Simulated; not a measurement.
# MnSi (P2_13): from the first guess to the electronic structure

Task: find the zero-pressure cell of MnSi (P2_13) and describe its electrons.

The COD entry's cell or inner coordinates are ideal or old and differ from later refinements, so a difference from it is no clean test against experiment.

Program: an electronic-structure code. Level of theory: DFT PBE, scalar-relativistic, plane waves, PAW. These are calculated values, not measurements.

**Measured values to compare with.**

The cubic lattice parameter is 4.5598 ± 0.0002 Å at 298 K, from X-ray measurements on a Bridgman-grown single crystal with a resistivity ratio of 230 [5]. Thermal expansion makes this larger than the static, zero-kelvin value by roughly 0.01 Å, and zero-point motion adds a smaller shift of the same sign.

The zone-centre phonons are known from two techniques. Raman scattering on a single crystal at 17 K resolves all nine predicted lines [1]:
- E: 196.9 and 323.4 cm⁻¹ (± 0.2)
- T₂: 200.9 and 318.6 cm⁻¹ (± 0.2); 244, 332 and 452 cm⁻¹ (± 1)
- A₁: 271 and 402 cm⁻¹ (± 1)

The 332 cm⁻¹ line is very weak and shows only as a shoulder on its stronger T₂ neighbour; its identification is supported by comparison with isostructural FeSi [1]. All the phonons harden on cooling, by about 3 to 6 cm⁻¹ between room temperature and 17 K [1].

Inelastic neutron scattering on floating-zone crystals at 40 K gives, at Γ and with an uncertainty of 0.5 meV, E modes at 24.3 and 40.0 meV, A modes at 33.6 and 49.7 meV, and T modes at 24.8, 30.2, 39.4, 41.4 and 55.9 meV [3]. After conversion of units, the two sets agree to about 2 cm⁻¹, within the neutron uncertainty, although the Raman data were taken in the magnetically ordered state and the neutron data above it. At R the lowest and highest modes lie at 21.7 and 53.6 meV [3].

For a floating-zone crystal, magnetometry puts the onset of helical order at 29.5 K; in fields above 6000 Oe the magnetisation saturates at 0.4 μB per Mn [6]. This is the moment of the field-polarised state. Spin fluctuations, which a static mean-field calculation omits, lower it.

Pressure suppresses the order. Weak transverse-field μSR on a single crystal gives these transition temperatures [4]:
- 0.23 GPa: 26.42 ± 0.07 K
- 0.68 GPa: 19.89 ± 0.06 K
- 1.11 GPa: 13.32 ± 0.04 K
- 1.25 GPa: 10.06 ± 0.04 K
- 1.39 GPa: 5.32 ± 0.07 K

At the highest of these pressures the fitted transition width is about 1 K, a sizeable fraction of the transition temperature itself. Thermal expansion measured with strain gauges under pressure places the loss of magnetic order at about 1.58 GPa, with the volume discontinuity of a first-order transition [8].

In the helical state at 5 K, zero-field μSR on a Czochralski-grown crystal gives a local field of 911 ± 2 G at one muon site, and a distribution between 959 ± 3 and 2071 ± 3 G at the other three [2]. These are fitted totals of dipolar and contact fields, so a calculation must include the implanted muon.

The complex refractive index at 532.3 nm and room temperature is 3.28 + 2.36i [1].

The molar heat capacity is 10.99 cal/(mol·°C) at 293 K, a compiled value from a reference work [7].

Sources

[1] "A Raman study of the temperature and magnetic field dependence of electronic and lattice properties in MnSi" (2014, arXiv:1401.2003)
[2] "Understanding the $\mu$SR spectra of MnSi without magnetic polarons" (2014, arXiv:1405.0140)
[3] "Chern numbers of topological phonon band crossing determined with inelastic neutron scattering" (2022, arXiv:2207.12142)
[4] "Origin of the suppression of magnetic order in MnSi under hydrostatic pressure" (2024, arXiv:2411.09569)
[5] "On the nature of the phase transition in the itinerant helimagnet MnSi" (2007, arXiv:cond-mat/0702460)
[6] "Magnetic molecular orbitals in MnSi" (2022, arXiv:2206.13699)
[7] a printed reference work, on specific heat of refractory nitrides, aluminides and silicides
[8] "Pressure Collapse of the Magnetic Ordering in MnSi via Thermal Expansion" (2009, arXiv:0901.4435)

Compared below:

“Strain in epitaxial MnSi films on Si(111) in the thick film limit studied by polarization-dependent extended x-ray absorption fine structure”, 2016, arxiv:1611.07736 quotes, for a bulk crystal of MnSi at 300 K: lattice constant a 4.556 Å.

The results are compared with them further down.

### Step 1. The starting structure

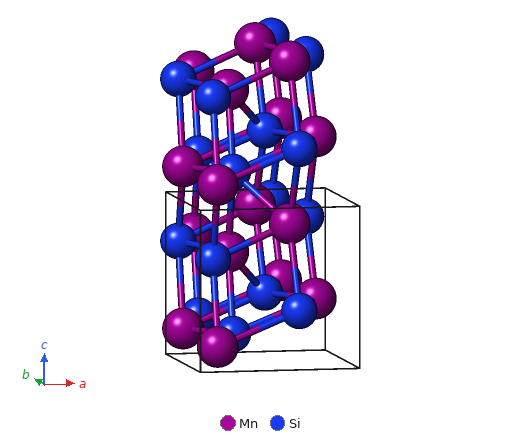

Start, viewed slightly off an axis; manganese purple, silicon blue. 1×2×2 cells are drawn.

As a file:

```cif
data_structure
_symmetry_space_group_name_H-M 'P2_13'
_symmetry_Int_Tables_number 198
_cell_length_a 4.5480
_cell_length_b 4.5480
_cell_length_c 4.5480
_cell_angle_alpha 90.000
_cell_angle_beta 90.000
_cell_angle_gamma 90.000
_cell_volume 94.07
loop_
_atom_site_label
_atom_site_type_symbol
_atom_site_symmetry_multiplicity
_atom_site_Wyckoff_symbol
_atom_site_fract_x
_atom_site_fract_y
_atom_site_fract_z
_atom_site_occupancy
Mn1 Mn 4 a 0.13800 0.13800 0.13800 1
Si1 Si 4 a 0.84600 0.84600 0.84600 1
```

The moments start at Mn 3.50 μB.

### Step 2. Relaxing cell and atoms

input.yaml reads:

```yaml
crystal:
  lattice:
    - [4.548, 0.0, 0.0]
    - [0.0, 4.548, 0.0]
    - [0.0, 0.0, 4.548]
  atoms:
    - { symbol: Mn, position: [0.138, 0.138, 0.138], spin: 3.5 }
    - { symbol: Mn, position: [0.362, 0.862, 0.638], spin: 3.5 }
    - { symbol: Mn, position: [0.638, 0.362, 0.862], spin: 3.5 }
    - { symbol: Mn, position: [0.862, 0.638, 0.362], spin: 3.5 }
    - { symbol: Si, position: [0.846, 0.846, 0.846] }
    - { symbol: Si, position: [0.654, 0.154, 0.346] }
    - { symbol: Si, position: [0.346, 0.654, 0.154] }
    - { symbol: Si, position: [0.154, 0.346, 0.654] }
basis:
  ecutwfc: 420
  ecutrho_ratio: 4
kpoints:
  mp_grid: { grid: [8, 8, 8] }
hamiltonian:
  xc: pbe
scf:
  occupations: { method: gaussian, width: 0.05 }
output:
  forces: true
  stress: true
  eigenvalues: true
  populations: true
magnetization:
  spin_polarized: true
relax:
  f_tol: 0.01
  max_steps: 60
  cell: { stress_tol: 0.04 }
```

Command:

```
$ dft run input.yaml --threads 4 --pin off --max-ram 10240MiB --backend cpu --events-out ev --progress --plain --runs-dir out
```

Standard output:

```text
Warning: RAYON_NUM_THREADS=4 ignored (pool sized by the plan → 4); use --threads N
Engine: dft, aarch64-unknown-linux-gnu
Pseudopotentials: kind: paw
Pseudopotential: Mn, paw, valence charge 15, recommended cutoff 420 eV (normal), Mn.paw
Pseudopotential: Si, paw, valence charge 4, recommended cutoff 420 eV (normal), Si.paw
Functional definition: PBE
  parameter kappa = 0.804
  parameter beta = 0.06672455060314922
  exchange = pbe_x(kappa = kappa, mu = beta*pi^2/3)
  correlation = pbe_c(beta = beta)
Crystal: 8 atoms, lattice volume = 94.072 Å³
Basis set: ecut = 420 eV, 1839 PW (Γ), exchange–correlation on 64×64×64 points (8 copies of the dense FFT grid, shifted against one another)
Bands: 54, of which v1, the nominal top of the filled ones, is band 38 counted from 1 (37 counted from 0)
Symmetry: 12 space group operations
Space group: P213 (ITA 198), of the structure as read, at distance tolerance 4.5e-5 Å
Magnetic group: BNS 198.9 (UNI 1511), of the structure as read, at distance tolerance 4.5e-5 Å
k-points: 45 of 512 (time reversal used)
Non-local potential: Mn, projectors of the file, l = 0: 3, l = 1: 2, l = 2: 3, l = 3: 1
Non-local potential: Si, projectors of the file, l = 0: 2, l = 1: 2, l = 2: 2
PAW form: soft (Blöchl's): semilocal exchange-correlation on the pseudo side does not see the compensation charge
PAW one-centre angular grid: Mn, 590 points (default); XC on 64 Gauss nodes
PAW one-centre angular grid: Si, 110 points (default); XC on 64 Gauss nodes
Initial density: superposition of atomic densities (chi_scale 0.1, normalization cell)
Starting moments: Σ|m| = 14 μB on 4 of 8 sites
Initial wavefunctions: pseudopotential atomic-orbital guess
Functional: x = pbe(κ = 0.804, μ = 0.2195149727645171), c = pbe(β = 0.06672455060314922)
SCF iter   1: F=—  HF=-18137.364669 eV  |F-HF|=—  |Δ(HF+E_count)|=         —  Δρ=9.16e-2 (↑9.16e-2 ↓3.30e-2)  dr2=5.27e0  dr2_m=2.60e0  M=9.129 μB ∫|m|=11.028 μB  β_m=0.30  ethr=3.10e-3  ⟨swp⟩=7.3  Hψ=19357  notcnv=0  defer=5
Mixer restart at iter 1: flushing history
preconditioner: auto → Kerker (q_TF=auto, 2.633 Å⁻¹)  [metal: Δε(μ)=0.010 eV  Ē_g=8.076 eV  σ=0.050 eV  W_gap=0.11  n_scr=26 (ndim 8)  ℏωp=25.4 eV  f_vac=0.000  D(μ)=4.10/eV (n_scr^D=32)]
spin=Collinear: Kerker preconditioning applied to the charge; magnetization (m = ρ↑ − ρ↓) channel mixes plain (no charge-response kernel on spin).
SCF iter   2: F=—  HF=-18136.033642 eV  |F-HF|=—  |Δ(HF+E_count)|=    1.33e0  Δρ=4.35e-2 (↑4.35e-2 ↓3.68e-2)  dr2=7.54e-1  dr2_m=1.21e0  M=8.950 μB ∫|m|=10.944 μB  β_m=0.42  ethr=3.10e-3  ⟨swp⟩=2.5  Hψ=8425  notcnv=0  defer=478
SCF iter   3: F=—  HF=-18139.235989 eV  |F-HF|=—  |Δ(HF+E_count)|=    3.20e0  Δρ=3.57e-2 (↑2.32e-2 ↓3.57e-2)  dr2=7.72e-1  dr2_m=6.60e-1  M=8.414 μB ∫|m|=10.366 μB  β_m=0.56  ethr=9.93e-4  ⟨swp⟩=2.0  Hψ=5794  notcnv=0  defer=478
SCF iter   4: F=—  HF=-18141.669085 eV  |F-HF|=—  |Δ(HF+E_count)|=    2.43e0  Δρ=1.82e-2 (↑1.16e-2 ↓1.82e-2)  dr2=2.60e-1  dr2_m=1.71e-1  M=7.853 μB ∫|m|=9.401 μB  β_m=0.86  ethr=9.93e-4  ⟨swp⟩=2.9  Hψ=8274  notcnv=0  defer=478
SCF iter   5: F=—  HF=-18143.132458 eV  |F-HF|=—  |Δ(HF+E_count)|=         —  Δρ=8.28e-2 (↑8.28e-2 ↓6.35e-2)  dr2=3.00e-1  dr2_m=4.52e0  M=3.999 μB ∫|m|=5.008 μB  β_m=1.00  ethr=3.42e-4  ⟨swp⟩=3.0  Hψ=9059  notcnv=0  defer=522
Mixer restart at iter 5: flushing history
SCF iter   6: F=—  HF=-18142.345530 eV  |F-HF|=—  |Δ(HF+E_count)|=   7.87e-1  Δρ=1.25e-2 (↑6.80e-3 ↓1.25e-2)  dr2=2.06e-1  dr2_m=8.98e-3  M=4.000 μB ∫|m|=4.781 μB  β_m=0.86  ethr=6.58e-5  ⟨swp⟩=3.9  Hψ=10968  notcnv=0  defer=522
SCF iter   7: F=—  HF=-18142.363466 eV  |F-HF|=—  |Δ(HF+E_count)|=   1.79e-2  Δρ=1.57e-2 (↑1.57e-2 ↓8.71e-3)  dr2=4.09e-1  dr2_m=1.07e-2  M=3.983 μB ∫|m|=4.650 μB  β_m=0.60  ethr=6.58e-5  ⟨swp⟩=3.0  Hψ=10841  notcnv=0  defer=534
SCF iter   8: F=—  HF=-18142.264634 eV  |F-HF|=—  |Δ(HF+E_count)|=   9.88e-2  Δρ=3.15e-3 (↑3.15e-3 ↓6.42e-4)  dr2=7.33e-3  dr2_m=2.65e-3  M=3.996 μB ∫|m|=4.689 μB  β_m=0.82  ethr=6.58e-5  ⟨swp⟩=3.0  Hψ=10261  notcnv=0  defer=573
SCF iter   9: F=—  HF=-18142.264046 eV  |F-HF|=—  |Δ(HF+E_count)|=   5.88e-4  Δρ=5.25e-4 (↑2.21e-4 ↓5.25e-4)  dr2=3.70e-4  dr2_m=2.24e-5  M=3.996 μB ∫|m|=4.663 μB  β_m=0.91  ethr=9.65e-6  ⟨swp⟩=2.5  Hψ=8087  notcnv=0  defer=573
SCF iter  10: F=—  HF=-18142.264104 eV  |F-HF|=—  |Δ(HF+E_count)|=   5.84e-5  Δρ=1.36e-4 (↑1.36e-4 ↓9.62e-5)  dr2=5.34e-5  dr2_m=4.10e-7  M=3.995 μB ∫|m|=4.659 μB  β_m=0.95  ethr=4.86e-7  ⟨swp⟩=2.0  Hψ=5902  notcnv=0  defer=573
SCF iter  11: F=—  HF=-18142.264065 eV  |F-HF|=—  |Δ(HF+E_count)|=   3.91e-5  Δρ=2.00e-5 (↑2.00e-5 ↓1.32e-5)  dr2=8.76e-8  dr2_m=2.09e-7  M=3.995 μB ∫|m|=4.659 μB  β_m=0.97  ethr=7.03e-8  ⟨swp⟩=2.0  Hψ=6076  notcnv=0  defer=573
SCF iter  12: F=—  HF=-18142.264065 eV  |F-HF|=—  |Δ(HF+E_count)|=   8.93e-8  Δρ=1.47e-6 (↑1.47e-6 ↓1.39e-6)  dr2=3.71e-9  dr2_m=8.01e-10  M=3.995 μB ∫|m|=4.659 μB  β_m=0.99  ethr=1.15e-10  ⟨swp⟩=2.3  Hψ=7520  notcnv=0  defer=573
SCF iter  13: F=-18142.264065 eV  HF=-18142.264065 eV  |F-HF|=2.18e-9  |Δ(HF+E_count)|=   2.15e-9  Δρ=8.94e-7 (↑7.36e-7 ↓8.94e-7)  dr2=2.56e-9  dr2_m=1.42e-11  M=3.995 μB ∫|m|=4.659 μB  ethr=4.88e-12  ⟨swp⟩=7.5  Hψ=18806  notcnv=0
SCF 1 converged in 13 iterations: F = -18142.264065 eV  dr2 = 2.56e-9
relax step   1: F+E_penalty+E_count = -18142.26406543 eV  Δ(F+E_penalty+E_count) = +0.000e0 eV  max|allowed force component| = 1.488e-1 eV/Å  Δτ_max = 0.0000 Å  P = -4.406 GPa  Ω = 94.072 Å³  (13 SCF iters, dr2 threshold 1.00e-7 eV, accepted)
[... 16 lines left out ...]
relax step   2: F+E_penalty+E_count = -18142.29336335 eV  Δ(F+E_penalty+E_count) = -2.930e-2 eV  max|allowed force component| = 7.219e-2 eV/Å  Δτ_max = 0.0061 Å  P = -1.508 GPa  Ω = 92.811 Å³  energy of the carried Pulay correction = +3.600e-4 eV  (8 SCF iters, dr2 threshold 8.00e-7 eV, accepted)
[... 14 lines left out ...]
relax step   3: F+E_penalty+E_count = -18142.29834370 eV  Δ(F+E_penalty+E_count) = -4.980e-3 eV  max|allowed force component| = 3.826e-3 eV/Å  Δτ_max = 0.0068 Å  P = +0.090 GPa  Ω = 92.197 Å³  energy of the carried Pulay correction = +5.369e-4 eV  (8 SCF iters, dr2 threshold 8.00e-7 eV, accepted)
[... 12 lines left out ...]
relax step   4: F+E_penalty+E_count = -18142.29834977 eV  Δ(F+E_penalty+E_count) = -6.077e-6 eV  max|allowed force component| = 9.403e-4 eV/Å  Δτ_max = 0.0003 Å  P = +0.006 GPa  Ω = 92.235 Å³  energy of the carried Pulay correction = +5.260e-4 eV  (7 SCF iters, dr2 threshold 2.01e-8 eV, accepted)
[... 13 lines left out ...]
relax step   5: F+E_penalty+E_count = -18142.29785691 eV  Δ(F+E_penalty+E_count) = +4.929e-4 eV  max|allowed force component| = 9.232e-4 eV/Å  Δτ_max = 0.0000 Å  P = +0.002 GPa  Ω = 92.235 Å³  stress off target by 1.96e-3 GPa  SCF on the basis re-selected at this cell (its energy is not comparable with the rows above)  (8 SCF iters)
basis re-selected at this cell: Δ(F+E_penalty+E_count) = +4.929e-4 eV, ΔP = -0.004 GPa vs the last step (what re-selecting the basis moved, of the pressure what is left beyond the Pulay correction that the steps carried, after the strain that the cell walked since its last selection, with what the two solves' SCF thresholds leave and, on support functions, any second-order correction that the steps lacked; it is no measure of the basis error at this ecutwfc). This SCF's stress stands 1.96e-3 GPa from its target on what of the cell is left free (relax.cell.stress_tol is 4.00e-2 GPa) and its largest allowed force component is 9.23e-4 eV/Å (relax.f_tol is 1.00e-2 eV/Å): within both
an SCF from ferrimagnetic starting moments (3.50, -3.50, 3.50, 3.50, 0.00, 0.00, 0.00, 0.00 Bohr magnetons, atom by atom) was not made, so that it is not known whether that order lies lower: the deck asks for what bars it, or types moments that do (magnetization.spin_polarized, in the input reference, names some of the keys), or the run goes by scf.lower_state_search: light, the default, which as a rule tries one only behind a close that has lost an order of both signs, or on which an open d or half-filled 4f shell of a PAW file has lost a moment that was set nearer to Hund's than to what is left; or, under a Hubbard U, one that names an f shell that the input leaves bare beside given moments, or a larger moment for a shell of low spin that is given one. standard, with a start from the atoms, tries one behind each close (in a relaxation, ahead of its steps or at their end). To set out from that order, type those moments (crystal.atoms[].spin; where shells were raised to Hund's moment, beside crystal.symmetry.detect: false) under scf.lower_state_search: light. The bands of the close that named these starting moments, or of the one ahead of a search that led to it (under cold or Methfessel-Paxton smearing those of the Gaussian ahead of it) read a cost of +247.19 meV for the turn to them, carried on from a small turn (+247.19 by the pairs of d shells alone)
SCF converged after 8 iterations
Magnetization: 3.9739 μB (39.9870 up, 36.0130 down)
Absolute magnetization: 4.5881 μB (∫|ρ↑−ρ↓|, with the PAW one-centre terms)
Spin contamination: 0.0685 ħ² per cell (⟨S²⟩ above its minimum at these occupations)
Per-site moments (μB) at R_I (Å): [(1.0004992114452231, 0.9400395200120734), (1.0004992114452234, 0.9400395200120731), (1.0004992114452231, 0.9400395200120731), (1.0004992114452227, 0.9400395200120731), (-0.038650473903052686, 0.9400395200120734), (-0.038650473903052776, 0.9400395200120731), (-0.03865047390305248, 0.9400395200120731), (-0.03865047390305248, 0.9400395200120731)]
Free energy (F): -18142.297857 eV
Harris-Foulkes:  -18142.297857 eV  (|F-HF|=1.46e-11)
Internal energy: -18142.294617 eV  (E = F + TS)
E sigma→0 (E₀):  -18142.296237 eV
Entropy (-TS):   -0.003240 eV (-0.405 meV/atom)
Fermi energy:    16.065776 eV
--- Per-component energies (eV) ---
  E_band       = -718.420555
  E_kinetic    = 1419.937579
  E_local      = -8537.575674  (includes V_loc(G=0)·N_el)
  E_nonlocal   = 1051.966758
  E_hartree    = 3667.991442
  E_xc         = -692.359338
  E_vxc        = -792.020146  (∫ρ·V_xc dr)
  E_paw        = -7245.309825  (= ΣΔE_a)
  E_vpaw       = -1196.712419  (= ΣTr[D̂ρ^β])
  E_aug_tail   = -0.000012  (compensation charges beyond the density's cutoff)
  E_ewald      = -7806.945547
  E_smearing   = -0.003240  (= −TS)
  E_closure    = -0.000000  (closes the sum)
  Σ components = -18142.297857   (vs F -18142.297857, Δ=0.00e0)
--- Forces (eV/Å), atoms counted from 1 ---
  atom   1  Mn    -0.00001528    -0.00001528    -0.00001528
  atom   2  Mn     0.00001528     0.00001528    -0.00001528
  atom   3  Mn    -0.00001528     0.00001528     0.00001528
  atom   4  Mn     0.00001528    -0.00001528     0.00001528
  atom   5  Si    -0.00092317    -0.00092317    -0.00092317
  atom   6  Si     0.00092317     0.00092317    -0.00092317
  atom   7  Si    -0.00092317     0.00092317     0.00092317
  atom   8  Si     0.00092317    -0.00092317     0.00092317
  max |Σ_I F_I| component: 1.11e-16 eV/Å
--- Stress (GPa, compression-positive) ---
        0.001957       0.000000       0.000000
        0.000000       0.001957       0.000000
        0.000000       0.000000       0.001957
  P = ⅓ Tr σ = 0.0020 GPa (0.020 kbar)
--- Band table (eV; the first three rows and the last of 90) ---
  k-point 0 ↑: bands = ["-63.4457", "-63.4191", "-63.4191", "-63.4191", "-32.3016", "-32.3016", "-32.3016", "-32.2271", "-32.2271", "-32.2214", "-32.2214", "-32.2214", "-32.1313", "-32.1313", "-32.1313", "-32.0698", "3.1721", "8.2310", "8.2310", "8.2310", "11.1499", "11.1499", "11.1499", "12.5107", "12.5107", "12.5107", "13.0398", "13.3328", "13.3328", "13.5999", "13.5999", "13.5999", "14.1387", "14.1387", "14.1387", "15.6890", "15.6890", "15.6890", "15.7529", "15.7529", "16.8465", "16.8465", "16.8465", "19.0646", "19.0646", "19.0646", "19.7991", "19.7991", "20.2514", "20.2514", "20.2514", "21.7385", "22.9577", "22.9577"]
[... 3 lines left out ...]
--- Relaxed structure (4 steps of the walk, 4 accepted, 1 SCFs on fresh bases) ---
  F+E_penalty+E_count = -18142.29785691 eV   max|allowed force component| = 9.232e-4 eV/Å   (the final SCF, on the basis selected at the relaxed cell)
  cell:  # Å, volume = 92.2347 Å³
    - [4.518192559886611, -2.5679065925163148e-34, 7.0617431294198645e-34]
    - [-5.7777898331617076e-34, 4.518192559886611, -2.407412430484045e-35]
    - [8.345696425678021e-34, -2.407412430484045e-35, 4.518192559886611]
  atoms:
    - { symbol: Mn, position: [0.1363674734881339, 0.1363674734881339, 0.1363674734881339] }
    - { symbol: Mn, position: [0.3636325265118661, 0.8636325265118662, 0.6363674734881338] }
    - { symbol: Mn, position: [0.6363674734881338, 0.3636325265118661, 0.8636325265118662] }
    - { symbol: Mn, position: [0.8636325265118662, 0.6363674734881338, 0.3636325265118661] }
    - { symbol: Si, position: [0.8451638358660498, 0.8451638358660498, 0.8451638358660498] }
    - { symbol: Si, position: [0.6548361641339502, 0.15483616413395027, 0.34516383586604976] }
    - { symbol: Si, position: [0.34516383586604976, 0.6548361641339502, 0.15483616413395027] }
    - { symbol: Si, position: [0.15483616413395027, 0.34516383586604976, 0.6548361641339502] }
--- Löwdin populations: 8 sites ---
  site symbol       q [e]    m [muB]
     0     Mn     14.6789     1.0912
     1     Mn     14.6789     1.0912
     2     Mn     14.6789     1.0912
     3     Mn     14.6789     1.0912
     4     Si      4.0846    -0.0966
     5     Si      4.0846    -0.0966
     6     Si      4.0846    -0.0966
     7     Si      4.0846    -0.0966
  spilling = 0.012450 (of n_electrons = 76.000000)
```

Run time: 75 s. Hardware: 4 threads of Arm Neoverse V2, shared host; peak memory 0.64 GiB.

The steps of the relaxation:

```
step  energy from step 1 (meV/atom)  largest force component (eV/Å)  pressure (GPa)  volume (Å³/atom)
   1                            0.0                           0.149           -4.41            11.759
   2                           -3.7                           0.072           -1.51            11.601
   3                           -4.3                           0.004            0.09            11.525
   4                           -4.3                           0.001            0.01            11.529
   5                           -4.2                           0.001            0.00            11.529
```

Step 1 is the start. Step 5 repeats the geometry before it on a plane-wave basis chosen anew for the final cell, which shifts the energy by +0.1 meV/atom.

Read off: volume 11.529 Å³/atom, pressure 0.00 GPa, no gap, moments in the atoms' spheres Mn 1.00 μB.

### Step 3. The cell, before and after

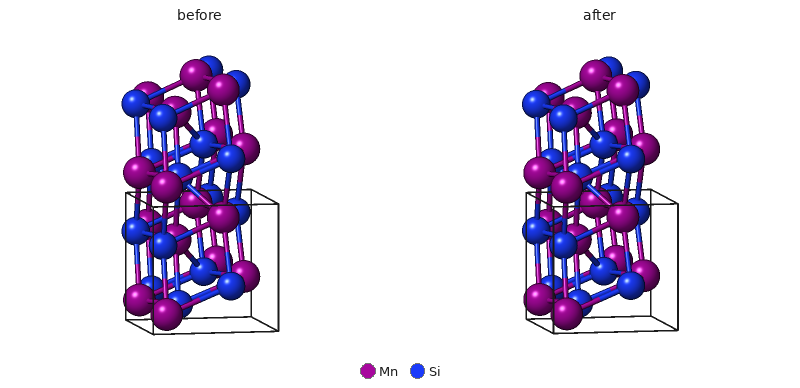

The structure before (left) and after (right), at one scale.

How the cell compares, before and after:

| cell as typed | before | after | change |
| --- | --- | --- | --- |
| a (Å) | 4.548 | 4.518 | -0.7 % |
| b (Å) | 4.548 | 4.518 | -0.7 % |
| c (Å) | 4.548 | 4.518 | -0.7 % |
| volume (Å³/atom) | 11.759 | 11.529 | -2.0 % |
| shortest distance (Å) | 2.300 | 2.279 | -0.9 % |
| space group | P2_13 | P2_13 | same |

(Continued in part 2 of 2.)
